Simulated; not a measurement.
# One shape, several levels: doublet [CH2Cl2]+

We compute a comparison of 6 runs (UHF/3-21G, U-wB97M-V/aug-cc-pVDZ, UB2PLYP/aug-cc-pVDZ, UB3LYP/aug-cc-pVDZ, RPA@PBE/aug-cc-pVDZ, UBCCD(T)/aug-cc-pVDZ) of doublet [CH2Cl2]+. 

The results are computed with an electronic-structure code.

50 further runs of the same task are left out: 50 set aside as unsound or not needed.

**What is known from experiment.**

The compiled enthalpy of formation of gaseous CH₂Cl₂ from the elements at 298 K is −22.1 kcal/mol [1] or −95.40 kJ/mol [2], the former being about 3 kJ/mol less negative. The compiled value for 0 K is −88.5 kJ/mol [3], and should be compared with the other two only after thermal correction. Vaporisation of the pure liquid at 298.15 K takes 28.56 kJ/mol [2]. Atomization of the gas to C, 2 H and 2 Cl is put at 355 kcal/mol [15], a rounded figure that rests on an older heat of formation. A static atomization energy is larger than the measured enthalpy, because the molecule's zero-point energy of roughly 18 kcal/mol is only partly offset by thermal terms of a few kcal/mol.

Compiled electric dipole moments are 5.40 × 10⁻³⁰ C m [5], an older value, 5.34 × 10⁻³⁰ C m [6] and 1.60 D [7]; the last two agree on conversion. The compiled mean polarizability volume is 6.80 × 10⁻²⁴ cm³ [6]. The first ionisation energy is given as 11.32 eV [8], and gas-phase photoelectron spectroscopy places the Cl 2s level at 277.6 eV [12]. Resonant annihilation of positrons in the low-pressure gas gives a measured binding energy of 32 ± 4 meV for a positron attached to the neutral molecule [4].

For ³⁵Cl, the compiled quadrupole coupling components along the a, b and c inertial axes are −41.8, 2.6 and 39.2 MHz [13]. The b component is an old value, and later work gives a somewhat smaller one. These axes do not follow the C–Cl bonds, so a computed tensor has to be rotated into the inertial frame before comparison. An older coupling constant along the bond, from hyperfine structure in the microwave rotational spectrum of the gas, has a magnitude of 78.4 MHz [14]. This is exactly twice the c component, which suggests that it was derived from the same kind of data by assuming a field gradient symmetric about the bond, so it should not be taken as an independent check.

Compiled NMR parameters are a methylene ¹H shift of 5.3 ppm [11], a one-bond C–H coupling of 178.0 Hz [9] and a geminal H–H coupling of −7.5 Hz [10]. They most likely refer to the liquid or a solution rather than the gas, and so serve as general guides rather than fine tests of a calculation on the isolated molecule.

Sources

[1] a printed reference work, on standard thermodynamic properties of inorganic and organic compounds
[2] a printed reference work, on physical properties of chlorinated organic solvents
[3] a printed reference work, on enthalpies of formation of small atmospheric molecules
[4] "Effect of chlorination on positron binding to hydrocarbons: experiment and theory" (2021, arXiv:2104.05338)
[5] a printed reference work, on molecular polarisabilities and hyperpolarisabilities of small molecules
[6] a printed reference work, on molecular dipole moments, polarizabilities and electron affinities
[7] a printed reference work, on intermolecular forces, dipole moments and molecular polarizabilities
[8] a printed reference work, on gas-phase proton affinities and ionisation energies
[9] a printed reference work, on carbon-13 NMR shifts and coupling constants
[10] a printed reference work, on proton NMR spin systems and coupling constants
[11] a printed reference work, on proton NMR shifts, units and azeotrope tables
[12] a printed reference work, on core-electron binding energies of compounds by photoelectron spectroscopy
[13] a printed reference work, on nuclear quadrupole coupling constants in molecules
[14] a printed reference work, on nuclear quadrupole resonance coupling constants and chemical shifts
[15] a printed reference work, on atomization energies and formation heats of organic molecules

This is context; the session makes no direct comparison.

### 1 The molecule

The species is [CH2Cl2]+ (5 atoms), meant as a doublet with charge +1. As SMILES of the parent species, `ClCCl`. The coordinates come from a PBE0-D4/def2-TZVP relaxation. That shape belongs to the parent species and isn't relaxed for this state.

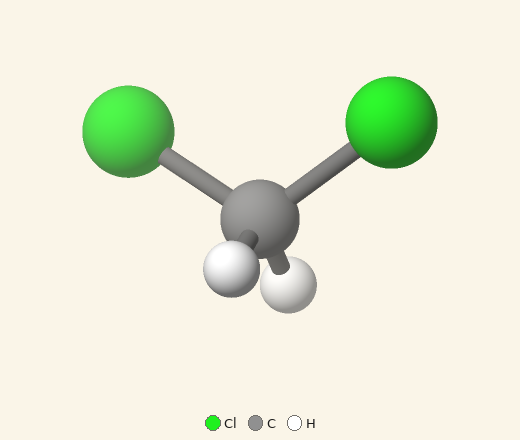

Viewed from a chosen angle; chlorine green, carbon grey, hydrogen white.

### 2 A single-point energy at UHF/3-21G (run 1)

The input, run.yaml:

```yaml
crystal:
  periodic: [false, false, false]
  atoms:
    - {symbol: Cl, position_ang: [1.630750, -0.338670, 0.265360]}
    - {symbol: C, position_ang: [-0.101090, -0.082670, 0.062890]}
    - {symbol: Cl, position_ang: [-0.474220, 1.284450, -0.984760]}
    - {symbol: H, position_ang: [-0.525010, -0.976700, -0.384090]}
    - {symbol: H, position_ang: [-0.530410, 0.113600, 1.040610]}
basis:
  gaussian: {orbitals: 3-21G.json}
total_charge: 1
hamiltonian: {xc: hf}
accuracy: high
magnetization: {spin_polarized: true, initial_magnetization: 1}
output: {orbitals: {seedname: orbitals}}
```

The basis set 3-21G is read from a file made from the Basis Set Exchange's data (not shown).

On the command line:

```console
$ dft run run.yaml --threads 1 --pin off --max-ram 3480MiB --events-out events.jsonl --progress --plain --runs-dir runs
```

Standard output:

```text
Warning: RAYON_NUM_THREADS=1 ignored (pool sized by the plan → 1); use --threads N
Functional definition: HF
  name "HF"
  exchange = exact_x
  correlation = 0
860 factors; integrals over basis functions are off by at most 6.2e-9 eV
mean field evaluation 1: about -25929.6074 eV, gradient 1.3e1 eV
mean field evaluation 2: about -25929.8246 eV, gradient 1.3e1 eV
mean field evaluation 4: about -25931.0872 eV, gradient 1.3e0 eV
mean field evaluation 8: about -25931.1303 eV, gradient 1.1e-1 eV
mean field evaluation 16: about -25931.1308 eV, gradient 2.7e-3 eV
mean field evaluation 32: about -25931.6727 eV, gradient 2.2e0 eV
mean field evaluation 64: about -25931.4536 eV, gradient 3.2e-1 eV
mean field evaluation 96: about -25931.7314 eV, gradient 2.6e-2 eV
mean field evaluation 128: about -25931.7173 eV, gradient 4.7e-1 eV
mean field evaluation 160: about -25931.7215 eV, gradient 1.6e-1 eV
mean field evaluation 192: about -25930.5171 eV, gradient 8.7e-2 eV
mean field evaluation 224: about -25931.1308 eV, gradient 3.1e-3 eV
mean field -25931.74682074 eV, -952.9741184930 hartree, gradient 8.1e-8 eV, S^2 0.754281; 6 other end points of the search recorded, 0 dependent functions left out
reference -25931.74682074 eV, -952.9741184930 hartree; 21, 20 occupied and 18, 19 virtual orbitals, 860 factors
Total energy: -25931.74682074 eV, -952.9741184930 hartree
```

It took 2.3 s on 1 thread of Arm Neoverse V2, shared host; peak memory 0.11 GiB.

### 3 The energy at U-wB97M-V/aug-cc-pVDZ (run 2)

The input, input.yaml:

```yaml
crystal:
  periodic: [false, false, false]
  atoms:
    - {symbol: Cl, position_ang: [1.630750, -0.338670, 0.265360]}
    - {symbol: C, position_ang: [-0.101090, -0.082670, 0.062890]}
    - {symbol: Cl, position_ang: [-0.474220, 1.284450, -0.984760]}
    - {symbol: H, position_ang: [-0.525010, -0.976700, -0.384090]}
    - {symbol: H, position_ang: [-0.530410, 0.113600, 1.040610]}
basis:
  gaussian:
    orbitals: aug-cc-pVDZ
total_charge: 1
magnetization:
  spin_polarized: true
  initial_magnetization: 1
output: {orbitals: {seedname: orbitals}}
accuracy: high
hamiltonian:
  xc: {name: wB97M-V}
```

On the command line:

```console
$ dft run input.yaml --threads 1 --pin off --max-ram 3480MiB --events-out events.jsonl --progress --plain --runs-dir runs
```

Standard output, cut to the lines that bear on the results:

```text
Warning: RAYON_NUM_THREADS=1 ignored (pool sized by the plan → 1); use --threads N
Functional definition: wB97M-V
  name "wB97M-V"
[...]
  gx(w, u) = 1 - cx + cx01*u + cx10*w
  gss(w, u) = css00 + css04*u^4 + css10*w + css20*w^2 + css43*w^4*u^3
  gos(w, u) = cos00 + cos10*w + (cos20 + cos21*u)*w^2 + (cos60 + cos61*u)*w^6
[...]
      + integral(e_c_pw_mod_opposite_spin*gos(b97_w_opposite, b97_u_opposite)) + vv10(b, c)
1907 factors; integrals over basis functions are off by at most 3.7e-9 eV
424 factors; integrals over basis functions are off by at most 1.4e-9 eV
[...]
mean field -26102.09305920 eV, -959.2342272914 hartree, gradient 6.0e-8 eV, S^2 0.752507; 4 other end points of the search recorded, 0 dependent functions left out
reference -26102.09306925 eV, -959.2342276607 hartree; 21, 20 occupied and 74, 75 virtual orbitals, 1907 factors
Total energy: -26102.09306925 eV, -959.2342276607 hartree
```

It took 2.8 min on 1 thread of Arm Neoverse V2, shared host; peak memory 0.92 GiB.

Runs 3 to 4 aren't shown in full; the table further down has their settings and results.

### 4 The energy at RPA@PBE/aug-cc-pVDZ (run 5)

The input, in.yaml:

```yaml
basis:
  gaussian:
    orbitals: aug-cc-pVDZ
crystal:
  periodic: [false, false, false]
  atoms:
    - {symbol: Cl, position_ang: [1.630750, -0.338670, 0.265360]}
    - {symbol: C, position_ang: [-0.101090, -0.082670, 0.062890]}
    - {symbol: Cl, position_ang: [-0.474220, 1.284450, -0.984760]}
    - {symbol: H, position_ang: [-0.525010, -0.976700, -0.384090]}
    - {symbol: H, position_ang: [-0.530410, 0.113600, 1.040610]}
total_charge: 1
magnetization:
  spin_polarized: true
  initial_magnetization: 1
hamiltonian:
  xc: {name: PBE}
correlation:
  method: rpa
  frozen_orbitals: {C: 1, Cl: 5, H: 0}
accuracy: high
```

On the command line:

```console
$ dft run in.yaml --threads 1 --pin off --max-ram 3480MiB --events-out events.jsonl --progress --plain --runs-dir runs
```

Standard output, cut to the lines that bear on the results:

```text
Warning: RAYON_NUM_THREADS=1 ignored (pool sized by the plan → 1); use --threads N
Functional definition: PBE
  name "PBE"
[...]
1907 factors; integrals over basis functions are off by at most 3.7e-9 eV
[...]
mean field -26092.95616218 eV, -958.8984525192 hartree, gradient 4.6e-8 eV, S^2 0.751053; 12 other end points of the search recorded, 0 dependent functions left out
11 core orbitals not correlated: weight in the atoms' cores, before any rotation towards them, 1.000 or more for the frozen orbitals, at most 0.000 for the correlated occupied ones
reference -26057.45510020 eV, -957.5938125549 hartree; 10, 9 occupied and 74, 75 virtual orbitals, 1907 factors
Total energy: -26077.46845539 eV, -958.3292897928 hartree
```

It took 60 s on 1 thread of Arm Neoverse V2, shared host; peak memory 0.43 GiB.

### 5 A single-point energy at UBCCD(T)/aug-cc-pVDZ (run 6)

Changes to run.yaml since step 2:

```diff
@@ -9,7 +9,13 @@
 basis:
-  gaussian: {orbitals: 3-21G.json}
+  gaussian:
+    orbitals: aug-cc-pVDZ
+correlation:
+  method: bccd_t
+  frozen_orbitals: {C: 1, Cl: 5, H: 0}
 total_charge: 1
-hamiltonian: {xc: hf}
+magnetization:
+  spin_polarized: true
+  initial_magnetization: 1
 accuracy: high
-magnetization: {spin_polarized: true, initial_magnetization: 1}
-output: {orbitals: {seedname: orbitals}}
+scf:
+  omitted_lower_state_checks: [cluster_reference, increment]
```

On the command line:

```console
$ dft run run.yaml --threads 1 --pin off --max-ram 3480MiB --events-out events.jsonl --progress --plain --runs-dir runs
```

Standard output:

```text
Warning: RAYON_NUM_THREADS=1 ignored (pool sized by the plan → 1); use --threads N
[... 19 lines left out ...]
11 core orbitals not correlated: weight in the atoms' cores, before any rotation towards them, 1.000 or more for the frozen orbitals, at most 0.000 for the correlated occupied ones
[... 72 lines left out ...]
Total energy: -26071.67398871 eV, -958.1163470697 hartree
Checks for a lower state left out: cluster_reference, increment
```

Run time: 3.6 min. Hardware: 1 thread of Arm Neoverse V2, shared host; peak memory 1.4 GiB.

### 6 All runs side by side

| run | level | frozen core orbitals | energy (Eh) | HOMO energy (eV) | LUMO energy (eV) | ⟨S²⟩ | wall time |
| --- | --- | --- | --- | --- | --- | --- | --- |
| 1 | UHF/3-21G | – | -952.974118 | -18.21 | -9.72 | 0.754 | 2.3 s |
| 2 | U-wB97M-V/aug-cc-pVDZ | – | -959.234228 | -17.38 | -11.74 | 0.753 | 2.8 min |
| 3 | UB2PLYP/aug-cc-pVDZ | 11 | -958.979076 | -15.89 | -12.50 | 0.756 | 43 s |
| 4 | UB3LYP/aug-cc-pVDZ | – | -959.342758 | -15.35 | -13.66 | 0.752 | 38 s |
| 5 | RPA@PBE/aug-cc-pVDZ | 11 | -958.329290 | – | – | 0.751 | 60 s |
| 6 | UBCCD(T)/aug-cc-pVDZ | 11 | -958.116347 | – | – | 0.760 | 3.6 min |

### 7 Outcome

```
                                           quantity          value
                                run 6: total energy  -958.11635 Eh
run 6: correlation energy (11 core orbitals frozen)     -473.5 mEh
                              run 6: (T) correction     -20.60 mEh
           run 6: ⟨S²⟩ of the reference determinant          0.760
```

Totals of different functionals can't be ranked against each other. All runs together took 8.7 min, the longest 3.6 min.
